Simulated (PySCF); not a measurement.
# HNO2 (nitrous acid) at B3LYP/STO-3G

Aim: the energy change on altering one bond length of HNO2 (nitrous acid) at B3LYP/STO-3G, from 2 runs. The job is set up through a Python script.

The calculation is run with PySCF 2.14.0.

11 further runs of the same task are left out: 11 set aside as unsound or not needed.

**What is known from experiment.**

Nitrous acid has planar trans and cis conformers, which need separate calculations. For the ideal gas at 0 K, a reference work gives formation enthalpies from the elements of $-17.37 \pm 0.32$ kcal/mol (trans) and $-16.85 \pm 0.32$ kcal/mol (cis) [1]. Another compilation gives $-78.66$ and $-76.57$ kJ/mol, respectively, for the gas [2]; these fit room temperature rather than 0 K, since the thermal shift makes the formation enthalpy more negative by roughly 6 kJ/mol. Both place trans lower, by $0.52$ kcal/mol [1] and $2.09$ kJ/mol [2]. Zero-point energy makes the 0 K formation enthalpies less negative than static reaction energies, by roughly 5 kcal/mol. The total dipole moment of the gas-phase cis conformer is compiled as $1.423$ D [4].

Infrared spectra were taken at 11 K in solid argon, on material sublimed from electron-irradiated ice and redeposited with the argon; both conformers were identified by comparison with literature band positions [3]. The trans lines include the O–H stretch at $3568.4$ cm$^{-1}$, the N=O stretch at $1688.1$ cm$^{-1}$ and, as the lower member of a close pair, the N–O–H bend at $1263.8$ cm$^{-1}$ [3]. For cis, the N=O stretch lies at $1632.8$ cm$^{-1}$ and the N–O stretch at $850.2$ cm$^{-1}$ [3]. These are anharmonic fundamentals of a molecule held in a matrix. A harmonic calculation should place the O–H stretch higher, by roughly 200 cm$^{-1}$, mostly through anharmonicity, with a smaller contribution from the lowering of this mode by argon.

Sources

[1] a printed reference work, on enthalpies of formation of small gas molecules
[2] a printed reference work, on thermochemical data and chemical exergy of inorganic compounds
[3] "VIZSLA -- Versatile Ice Zigzag Sublimation Setup for Laboratory Astrochemistry" (2021, arXiv:2107.00445)
[4] a printed reference work, on electric dipole moments of small molecules

The runs below aren't set against these values.

## Step 1: The molecule

HNO2: 4 atoms, total charge 0, spin state singlet. As SMILES, `O=NO`. The coordinates come from a GFN2-xTB relaxation.

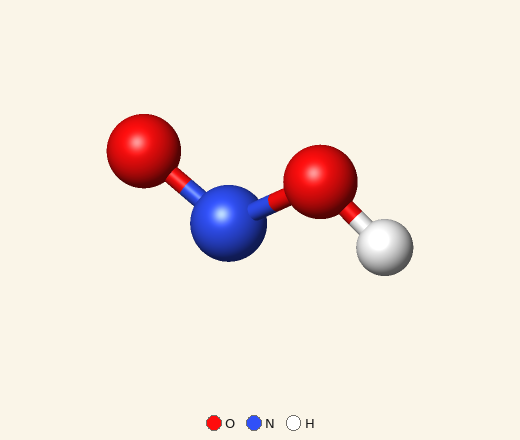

Viewed from a chosen angle; oxygen red, nitrogen blue, hydrogen white.

## Step 2: A single-point energy at B3LYP/STO-3G

Input file mol.xyz:

```xyz
4
HNO2
O      0.424700     0.045690     1.471310
N      0.319310    -0.411420     0.387280
O     -0.357270     0.415910    -0.505360
H     -0.386730    -0.050180    -1.353230
```

Input file calc.py:

```python
# nitrous acid
from pyscf import gto, dft

mol = gto.M(
    atom='mol.xyz',
    basis='sto-3g',
    max_memory=1860,
    verbose=3,
)

mf = dft.RKS(mol, xc='b3lyp')
mf.grids.level = 5
mf.conv_tol = 1e-10
mf.kernel()
if not mf.converged:
    mf = mf.newton().run(mf.mo_coeff, mf.mo_occ)

e_final = mf.e_tot
print('E(%s) = %.9f' % ('B3LYP', e_final))
```

On the command line:

```bash
$ OMP_NUM_THREADS=1 python calc.py
```

The program printed:

```text
converged SCF energy = -202.868358148577
E(B3LYP) = -202.868358149
```

It took 2.4 s on 1 thread of Arm Neoverse V1, shared host; peak memory 0.18 GiB.

## Step 3: The distorted shape

Input file calc.py:

```python
from pyscf import gto, dft

molecule = gto.M(
    atom='''
O        0.439431       0.278747       1.895267
N        0.334041      -0.178363       0.811237
O       -0.342539       0.648967      -0.081403
H       -0.386730      -0.050180      -1.353230
''',
    basis='sto-3g',
    verbose=3,
    max_memory=1860,
    charge=0,
)

calc0 = dft.RKS(molecule)
calc0.xc = 'b3lyp'
calc0.conv_tol = 1e-10
calc0.grids.level = 5
calc0.kernel()
if not calc0.converged:
    calc0 = calc0.newton().run(calc0.mo_coeff, calc0.mo_occ)

etot = calc0.e_tot
print('E(%s) = %.9f' % ('B3LYP', etot))
```

On the command line:

```bash
$ OMP_NUM_THREADS=1 python calc.py
```

The program printed:

```text
converged SCF energy = -202.797344003775
E(B3LYP) = -202.797344004
```

Wall time 2.5 s (1 thread of Arm Neoverse V1, shared host); peak memory 0.18 GiB.

## Step 4: What came out

Level: B3LYP/STO-3G.

| quantity | value |
| --- | --- |
| first shape: total energy | -202.86836 Eh |
| first shape: dipole moment | 1.84 D |
| first shape: HOMO energy | -3.81 eV |
| first shape: LUMO energy | 1.15 eV |
| first shape: HOMO–LUMO gap | 4.97 eV |
| distorted shape: total energy | -202.79734 Eh |
| distorted shape: dipole moment | 1.68 D |
| distorted shape: HOMO energy | -3.78 eV |
| distorted shape: LUMO energy | 0.87 eV |
| distorted shape: HOMO–LUMO gap | 4.65 eV |
| energy change with the O3–H4 bond stretched from 0.968 to 1.452 Å | 1.932 eV |

**Reading.** With the O3–H4 bond stretched from 0.968 to 1.452 Å the energy rises by 1.93 eV (45 kcal/mol). The first shape isn't relaxed at this level, so the change isn't measured from a minimum. The minimal basis adds a large error of its own. Mulliken charges (first shape) run from -0.19 on O3 to +0.24 on H4; they depend strongly on the basis. Mulliken charges (distorted shape) run from -0.10 on O1 to +0.13 on H4; they depend strongly on the basis.
